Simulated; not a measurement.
# Fe: relaxing cell and atoms and elastic constants, part 2 of 2

The task, for Fe: 2 runs in a chain (relaxing cell and atoms and elastic constants).

DFT PBE, scalar-relativistic, plane waves, PAW.

## Step 3: Elastic constants

It takes the final geometry of step 2.

Input file input.yaml:

```yaml
crystal:
  lattice:
    - [-1.4155753104, 1.4155753104, 1.4155753104]
    - [1.4155753104, -1.4155753104, 1.4155753104]
    - [1.4155753104, 1.4155753104, -1.4155753104]
  atoms:
    - { symbol: Fe, position: [0.0, 0.0, 0.0], spin: 2.2 }
magnetization:
  spin_polarized: true
scf:
  occupations: { method: gaussian, width: 0.1 }
output:
  eigenvalues: true
  populations: true
kpoints:
  mp_grid: { grid: [64, 64, 64] }
hamiltonian:
  xc: pbe
elastic:
  mode: relaxed_ion
  amplitude: 0.005
  stencil: two_point
```

The run is started by

```
> dft run input.yaml --threads 8 --pin off --max-ram 24576MiB --backend cpu --events-out ev --progress --plain --runs-dir out
```

Log:

```text
Warning: RAYON_NUM_THREADS=8 ignored (pool sized by the plan → 8); use --threads N
Engine: dft, x86_64-unknown-linux-gnu
Pseudopotentials: kind: paw
Pseudopotential: Fe, paw, valence charge 16, recommended cutoff 420 eV (normal), Fe.paw
Functional definition: PBE
  parameter kappa = 0.804
  parameter beta = 0.06672455060314922
  exchange = pbe_x(kappa = kappa, mu = beta*pi^2/3)
  correlation = pbe_c(beta = beta)
Crystal: 1 atoms, lattice volume = 11.346 Å³
Basis set: ecut = 420 eV, 225 PW (Γ), exchange–correlation on 36×36×36 points (8 copies of the dense FFT grid, shifted against one another)
Bands: 14, of which v1, the nominal top of the filled ones, is band 8 counted from 1 (7 counted from 0)
Symmetry: 48 space group operations
Space group: Im-3m (ITA 229), of the structure as read, at distance tolerance 2.2e-5 Å
Magnetic group: BNS 229.140 (UNI 1642), of the structure as read, at distance tolerance 2.2e-5 Å
k-points: 6273 of 262144
Non-local potential: Fe, projectors of the file, l = 0: 3, l = 1: 2, l = 2: 3, l = 3: 1
PAW form: soft (Blöchl's): semilocal exchange-correlation on the pseudo side does not see the compensation charge
PAW one-centre angular grid: Fe, 590 points (default); XC on 64 Gauss nodes
Initial density: superposition of atomic densities (chi_scale 0.1, normalization cell)
Starting moments: Σ|m| = 2.2 μB on 1 of 1 site
Initial wavefunctions: pseudopotential atomic-orbital guess
Functional: x = pbe(κ = 0.804, μ = 0.2195149727645171), c = pbe(β = 0.06672455060314922)
SCF 1 converged in 9 iterations: F = -4480.487376 eV  dr2 = 1.44e-8
a single point of the input's cell can leave the moments in the input for a lower state (scf.lower_state_search): this run first made a single point of its cell. This run's own SCFs start from the density of the state that the single point found, with the moments in the input. The single point stayed on the moments in the input.
Initial density: read from a saved state, or passed on in memory by an earlier SCF of this step, an earlier step, the calling program or the single point that the run made first
Stability of the state it starts from, as read at its close in the collinear treatment: not read negative (Ritz values of 1 − χ₀K, real part plus size of imaginary part, from 0.72 to 0.99, by its mixing steps under the symmetry group of the SCF that read it); its run was given moments
Starting moments: Σ|m| = 2.2 μB on 1 of 1 site; this step starts from the density that it was given
iter 1 solved again at ethr=1.79e-9 eV; its pass at ethr=3.10e-3 eV (dr2=2.87e-7 eV) is discarded
SCF iter   1: F=—  HF=-4480.487376 eV  |F-HF|=—  |Δ(HF+E_count)|=         —  Δρ=2.60e-6 (↑2.60e-6 ↓2.50e-6)  dr2=1.96e-9  dr2_m=3.18e-11  M=2.163 μB ∫|m|=2.279 μB  β_m=0.65  ethr=1.79e-9  ⟨swp⟩=3.1  Hψ=1377807  notcnv=0
preconditioner: auto → none  [metal: Δε(μ)=0.001 eV  Ē_g=15.024 eV  σ=0.100 eV  W_gap=0.00  n_scr=0 (ndim 8)  ℏωp=31.2 eV  f_vac=0.000  D(μ)=0.98/eV (n_scr^D=12)]
SCF iter   2: F=—  HF=-4480.487376 eV  |F-HF|=—  |Δ(HF+E_count)|=   3.62e-9  Δρ=3.48e-6 (↑3.48e-6 ↓7.72e-7)  dr2=7.09e-10  dr2_m=3.13e-10  M=2.163 μB ∫|m|=2.279 μB  β_m=0.35  ethr=1.22e-11  ⟨swp⟩=2.1  Hψ=272189  notcnv=0
SCF iter   3: F=—  HF=-4480.487376 eV  |F-HF|=—  |Δ(HF+E_count)|=  6.51e-10  Δρ=1.12e-6 (↑2.27e-7 ↓1.12e-6)  dr2=1.17e-10  dr2_m=3.54e-11  M=2.163 μB ∫|m|=2.279 μB  β_m=0.68  ethr=4.43e-12  ⟨swp⟩=2.6  Hψ=261679  notcnv=0
SCF iter   4: F=—  HF=-4480.487376 eV  |F-HF|=—  |Δ(HF+E_count)|=   1.22e-9  Δρ=1.38e-7 (↑1.38e-7 ↓8.58e-8)  dr2=5.47e-13  dr2_m=9.23e-13  M=2.163 μB ∫|m|=2.279 μB  β_m=0.74  ethr=7.29e-13 (applied; sched 1.00e-12)  ⟨swp⟩=2.0  Hψ=271502  notcnv=0
SCF iter   5: F=—  HF=-4480.487376 eV  |F-HF|=—  |Δ(HF+E_count)|=  3.00e-11  Δρ=1.65e-7 (↑1.65e-7 ↓5.86e-8)  dr2=3.16e-12  dr2_m=6.01e-13  M=2.163 μB ∫|m|=2.279 μB  β_m=0.87  ethr=3.42e-15 (applied; sched 1.00e-12)  ⟨swp⟩=2.1  Hψ=266303  notcnv=0
SCF iter   6: F=—  HF=-4480.487376 eV  |F-HF|=—  |Δ(HF+E_count)|=  6.37e-12  Δρ=1.18e-7 (↑1.18e-7 ↓4.73e-8)  dr2=1.68e-12  dr2_m=2.25e-13  M=2.163 μB ∫|m|=2.279 μB  β_m=0.87  ethr=1.97e-14 (applied; sched 1.00e-12)  ⟨swp⟩=2.2  Hψ=214337  notcnv=0
SCF iter   7: F=—  HF=-4480.487376 eV  |F-HF|=—  |Δ(HF+E_count)|=    0.00e0  Δρ=3.09e-8 (↑3.09e-8 ↓1.23e-8)  dr2=1.12e-13  dr2_m=1.56e-14  M=2.163 μB ∫|m|=2.279 μB  β_m=0.94  ethr=1.05e-14 (applied; sched 1.00e-12)  ⟨swp⟩=2.3  Hψ=241627  notcnv=0
SCF iter   8: F=—  HF=-4480.487376 eV  |F-HF|=—  |Δ(HF+E_count)|=  1.82e-12  Δρ=1.30e-9 (↑1.30e-9 ↓8.07e-10)  dr2=8.14e-17  dr2_m=7.98e-17  M=2.163 μB ∫|m|=2.279 μB  β_m=0.97  ethr=6.97e-16 (applied; sched 1.00e-12)  ⟨swp⟩=2.5  Hψ=269365  notcnv=0
SCF iter   9: F=-4480.487376 eV  HF=-4480.487376 eV  |F-HF|=9.09e-13  |Δ(HF+E_count)|=    0.00e0  Δρ=5.49e-10 (↑5.49e-10 ↓4.04e-10)  dr2=6.76e-17  dr2_m=1.91e-18  M=2.163 μB ∫|m|=2.279 μB  ethr=1.00e-12  ⟨swp⟩=1.3  Hψ=406339  notcnv=0
SCF 2 converged in 9 iterations: F = -4480.487376 eV  dr2 = 6.76e-17
Crystal: 1 atoms, lattice volume = 11.290 Å³
Symmetry: 16 space group operations
k-points: 17713 of 262144
Initial density: handed on by an earlier stage of this run
Initial wavefunctions: those handed on with the density
[... 2 lines left out ...]
preconditioner: auto → none  [metal: Δε(μ)=0.000 eV  Ē_g=15.077 eV  σ=0.100 eV  W_gap=0.00  n_scr=0 (ndim 8)  ℏωp=31.3 eV  f_vac=0.000  D(μ)=0.97/eV (n_scr^D=12)]
[... 9 lines left out ...]
SCF 3 converged in 10 iterations: F = -4480.487122 eV  dr2 = 3.55e-14
Crystal: 1 atoms, lattice volume = 11.403 Å³
[... 2 lines left out ...]
preconditioner: auto → none  [metal: Δε(μ)=0.000 eV  Ē_g=14.972 eV  σ=0.100 eV  W_gap=0.00  n_scr=0 (ndim 8)  ℏωp=31.1 eV  f_vac=0.000  D(μ)=0.99/eV (n_scr^D=12)]
[... 8 lines left out ...]
SCF 4 converged in 9 iterations: F = -4480.487127 eV  dr2 = 2.66e-14
Symmetry: 8 space group operations
k-points: 34353 of 262144
[... 2 lines left out ...]
preconditioner: auto → none  [metal: Δε(μ)=0.000 eV  Ē_g=15.025 eV  σ=0.100 eV  W_gap=0.00  n_scr=0 (ndim 8)  ℏωp=31.2 eV  f_vac=0.000  D(μ)=0.98/eV (n_scr^D=12)]
[... 7 lines left out ...]
SCF iter   9: F=—  HF=-4480.487282 eV  |F-HF|=—  |Δ(HF+E_count)|=  1.00e-11  Δρ=5.47e-8 (↑5.47e-8 ↓1.91e-8)  dr2=1.73e-13  dr2_m=1.07e-13  M=2.164 μB ∫|m|=2.279 μB  β_m=0.98  ethr=3.88e-14 (applied; sched 1.00e-12)  ⟨swp⟩=2.1  Hψ=1152423  notcnv=0  defer=84539
SCF iter  10: F=-4480.487282 eV  HF=-4480.487282 eV  |F-HF|=2.73e-12  |Δ(HF+E_count)|=    0.00e0  Δρ=7.45e-9 (↑7.45e-9 ↓7.24e-9)  dr2=6.12e-15  dr2_m=2.22e-16  M=2.164 μB ∫|m|=2.279 μB  ethr=1.00e-12  ⟨swp⟩=3.6  Hψ=2481042  notcnv=0
SCF 5 converged in 10 iterations: F = -4480.487282 eV  dr2 = 6.12e-15
iter 1 solved again at ethr=1.16e-10 eV; its pass at ethr=3.10e-3 eV (dr2=1.85e-8 eV) is discarded
SCF iter   1: F=—  HF=-4480.487282 eV  |F-HF|=—  |Δ(HF+E_count)|=         —  Δρ=2.94e-5 (↑2.94e-5 ↓1.75e-5)  dr2=1.68e-8  dr2_m=5.48e-8  M=2.163 μB ∫|m|=2.279 μB  β_m=0.30  ethr=1.16e-10  ⟨swp⟩=2.7  Hψ=5982597  notcnv=0  defer=24310
SCF iter   2: F=—  HF=-4480.487282 eV  |F-HF|=—  |Δ(HF+E_count)|=   5.92e-9  Δρ=1.81e-5 (↑1.59e-5 ↓1.81e-5)  dr2=9.81e-10  dr2_m=2.98e-8  M=2.163 μB ∫|m|=2.279 μB  β_m=0.51  ethr=1.05e-10  ⟨swp⟩=2.5  Hψ=1218661  notcnv=0  defer=24310
SCF iter   3: F=—  HF=-4480.487282 eV  |F-HF|=—  |Δ(HF+E_count)|=   1.61e-8  Δρ=2.19e-5 (↑2.19e-5 ↓6.38e-6)  dr2=2.40e-8  dr2_m=1.84e-8  M=2.163 μB ∫|m|=2.279 μB  β_m=0.51  ethr=6.13e-12  ⟨swp⟩=2.0  Hψ=1435895  notcnv=0  defer=24310
SCF iter   4: F=—  HF=-4480.487282 eV  |F-HF|=—  |Δ(HF+E_count)|=  2.81e-10  Δρ=1.91e-6 (↑1.88e-6 ↓1.91e-6)  dr2=1.41e-10  dr2_m=3.09e-10  M=2.164 μB ∫|m|=2.279 μB  β_m=0.71  ethr=6.13e-12  ⟨swp⟩=2.1  Hψ=1440736  notcnv=0  defer=24310
SCF iter   5: F=—  HF=-4480.487282 eV  |F-HF|=—  |Δ(HF+E_count)|=  4.86e-10  Δρ=4.43e-7 (↑3.85e-7 ↓4.43e-7)  dr2=3.73e-12  dr2_m=1.57e-11  M=2.164 μB ∫|m|=2.279 μB  β_m=0.83  ethr=8.81e-13 (applied; sched 1.00e-12)  ⟨swp⟩=2.3  Hψ=1380009  notcnv=0  defer=25502
SCF iter   6: F=—  HF=-4480.487282 eV  |F-HF|=—  |Δ(HF+E_count)|=  2.55e-11  Δρ=8.28e-8 (↑5.86e-8 ↓8.28e-8)  dr2=1.89e-13  dr2_m=4.55e-13  M=2.164 μB ∫|m|=2.279 μB  β_m=0.92  ethr=2.33e-14 (applied; sched 1.00e-12)  ⟨swp⟩=2.0  Hψ=1429561  notcnv=0  defer=84419
SCF iter   7: F=-4480.487282 eV  HF=-4480.487282 eV  |F-HF|=9.09e-13  |Δ(HF+E_count)|=    0.00e0  Δρ=2.17e-8 (↑2.17e-8 ↓9.64e-9)  dr2=4.19e-14  dr2_m=9.04e-15  M=2.164 μB ∫|m|=2.279 μB  ethr=1.00e-12  ⟨swp⟩=4.0  Hψ=2780818  notcnv=0
SCF 6 converged in 7 iterations: F = -4480.487282 eV  dr2 = 4.19e-14
SCF converged after 9 iterations
Magnetization: 2.1634 μB (9.0817 up, 6.9183 down)
Absolute magnetization: 2.2792 μB (∫|ρ↑−ρ↓|, with the PAW one-centre terms)
Spin contamination: 0.0367 ħ² per cell (⟨S²⟩ above its minimum at these occupations)
Per-site moments (μB) at R_I (Å): [(2.2101787195302935, 1.0113874483155647)]
Free energy (F): -4480.487376 eV
Harris-Foulkes:  -4480.487376 eV  (|F-HF|=9.09e-13)
Internal energy: -4480.482471 eV  (E = F + TS)
E sigma→0 (E₀):  -4480.484923 eV
Entropy (-TS):   -0.004905 eV (-4.905 meV/atom)
Fermi energy:    18.576360 eV
--- Per-component energies (eV) ---
  E_band       = -211.240060
  E_kinetic    = 350.574656
  E_local      = -2062.398486  (includes V_loc(G=0)·N_el)
  E_nonlocal   = 218.309098
  E_hartree    = 866.418435
  E_xc         = -117.955115
  E_vxc        = -151.894887  (∫ρ·V_xc dr)
  E_paw        = -1366.193937  (= ΣΔE_a)
  E_vpaw       = -298.668302  (= ΣTr[D̂ρ^β])
  E_aug_tail   = 0.000990  (compensation charges beyond the density's cutoff)
  E_ewald      = -2369.238112
  E_smearing   = -0.004905  (= −TS)
  E_closure    = 0.000000  (closes the sum)
  Σ components = -4480.487376   (vs F -4480.487376, Δ=0.00e0)
--- Forces (eV/Å), atoms counted from 1 ---
  atom   1  Fe    -0.00000000     0.00000000    -0.00000000
  max |Σ_I F_I| component: 1.27e-31 eV/Å
--- Stress (GPa, compression-positive) ---
        0.002611      -0.000000      -0.000000
       -0.000000       0.002611       0.000000
       -0.000000      -0.000000       0.002611
  P = ⅓ Tr σ = 0.0026 GPa (0.026 kbar)
--- Band table (eV; the first three rows and the last of 12546) ---
  k-point 0 ↑: bands = ["-69.5116", "-35.3040", "-35.3040", "-35.3040", "10.0268", "16.2687", "16.2687", "16.2687", "17.4843", "17.4843", "42.9372", "42.9372", "42.9372", "48.4171"]
  k-point 1 ↑: bands = ["-69.5114", "-35.3050", "-35.3043", "-35.3040", "10.0370", "16.2659", "16.2686", "16.2742", "17.4813", "17.4845", "42.8732", "42.9262", "42.9324", "48.3531"]
  k-point 2 ↑: bands = ["-69.5108", "-35.3081", "-35.3053", "-35.3040", "10.0677", "16.2574", "16.2681", "16.2908", "17.4724", "17.4851", "42.6867", "42.8921", "42.9182", "48.1877"]
  k-point 6272 ↓: bands = ["-66.7474", "-33.0586", "-33.0586", "-33.0586", "15.4954", "15.4954", "20.8812", "20.8812", "20.8812", "28.6606", "28.6606", "28.6606", "35.2646", "35.2646"]
--- Elastic constants: 2 strain directions × 2 members + reference (group order 48) ---
  dense FFT box of the reference and of every strained cell: 18×18×18
  strains applied: 11, 23; error gains: componentwise 1.00 (the most a stress slope's error grows in a printed constant), spectral 1.73 (1 for all six strains in a standard setting)
  C = ∂σ_k/∂η_j (tension-positive GPa; Voigt order 11 22 33 23 13 12):
       282.498    150.978    150.978     -0.000     -0.000     -0.000
       150.978    282.498    150.978      0.000      0.000      0.000
       150.978    150.978    282.498     -0.000      0.000      0.000
         0.000     -0.000      0.000    106.123      0.000     -0.000
        -0.000     -0.000      0.000     -0.000    106.123     -0.000
         0.000     -0.000     -0.000      0.000     -0.000    106.123
  reference stress σ⁰ (GPa):     -0.003     -0.003     -0.003     -0.000      0.000      0.000
  C* (energy form; C + prestress term) asymmetry max|C*_kj − C*_jk| = 8.527e-14 GPa — a small one proves nothing (zero by symmetry where the batch's group is 432, −43m or m−3m); a large one is finite-difference/SCF noise where every solve meets its electron count
  moduli (Voigt/Reuss/Hill, GPa): K = 194.82/194.82/194.82   G = 89.98/85.20/87.59   E = 228.52   ν = 0.304
  mechanically stable: yes (min eigenvalue of sym C = 106.12 GPa)
  strain η (Voigt 11):  stress-route row diagonal C_11 = 282.50 GPa, energy-path curvature d²(F+E_count+ΔE)/dδ²/Ω₀ = 284.00 GPa
         δ    σ_11 (GPa)             F (eV)   n_scf  n_hpsi   n_pw
    -5.000e-3      -1.4465       -4480.4871219      10  10457989    236   relax 0 steps, max|allowed force component| 0.00e0 eV/Å
     5.000e-3       1.3785       -4480.4871266       9  9770049    236   relax 0 steps, max|allowed force component| 0.00e0 eV/Å
  strain η (Voigt 23):  stress-route row diagonal C_44 = 106.12 GPa, energy-path curvature d²(F+E_count+ΔE)/dδ²/Ω₀ = 106.12 GPa
         δ    σ_23 (GPa)             F (eV)   n_scf  n_hpsi   n_pw
    -5.000e-3      -0.5306       -4480.4872818      10  20232080    236   relax 0 steps, max|allowed force component| 0.00e0 eV/Å
     5.000e-3       0.5306       -4480.4872818       7  16729819    236   relax 0 steps, max|allowed force component| 0.00e0 eV/Å
--- Löwdin populations: 1 site ---
  site symbol       q [e]    m [muB]
     0     Fe     15.7792     2.2322
  spilling = 0.013797 (of n_electrons = 16.000000)
```

Run time: 10 min. Hardware: 8 threads of Intel Xeon Platinum 8488C (Sapphire Rapids), shared host; peak memory 10 GiB.

What follows for a polycrystal (Hill averages; density 8.173 g/cm³):

| quantity | value |
| --- | --- |
| bulk modulus B | 194.8 GPa |
| shear modulus G | 87.6 GPa |
| B/G | 2.22 |
| universal anisotropy index | 0.28 |
| sound speeds v_l, v_t | 6175, 3274 m/s |
| Debye temperature Θ | 485 K |

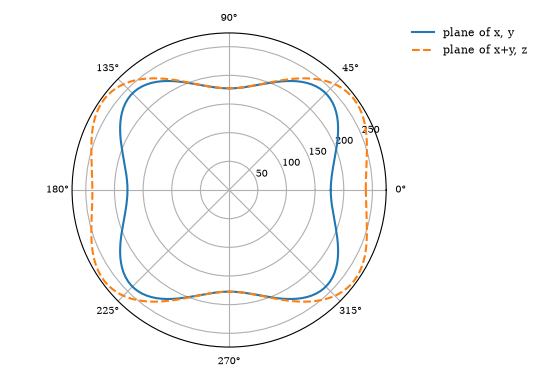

Young's modulus (GPa, as the radius) by direction in planes through the Cartesian axes; the angle runs from the first direction named to the second, and planes that repeat another are left out.

## Step 4: Summary of results

The summary covers parts 1 to 2.

| step | volume (Å³/atom) | pressure (GPa) | energy (eV) | gap on the mesh (eV) | moment (μB/cell) | largest site moment (μB) | time |
| --- | --- | --- | --- | --- | --- | --- | --- |
| 2 | 11.35 | 0.0 | -4480.485 | 0.00 | 2.16 | 2.21 | 1.9 min |

```
                           quantity                                                                      value
relaxed cell, step 2 (conventional)  a = 2.831 Å, b = 2.831 Å, c = 2.831 Å, α = 90.00°, β = 90.00°, γ = 90.00°
        C11, C12, C44 (relaxed-ion)                                                          282, 151, 106 GPa
       B, G, E (Hill) (relaxed-ion)                                                           195, 88, 229 GPa
        Poisson ratio (relaxed-ion)                                                                       0.30
                  Debye temperature                                                                      485 K
```

What this shows: It is stable against strain: the least eigenvalue of C is 106 GPa. B/G = 2.22 lies over 1.75, which by Pugh's rule of thumb suggests ductile behaviour; Young's modulus ranges from about 177 to 269 GPa with direction. Against the measured bulk modulus of Fe, 166.4 GPa (quoted in “Pressure Induced Densification and Compression in a Reprocessed Borosilicate Glass”, 2018, pmc:5793612), the calculated 195 GPa is off by +17.1 %. The run is for a static lattice at zero temperature. Measured lattice constant a of Fe: 2.866 Å (298 K; a printed reference work, textbook). This calculation gives 2.831 Å (-1.2 %). That is the cell relaxed with PBE, without thermal expansion or zero-point motion. The magnetic state reached may not be the lowest one.
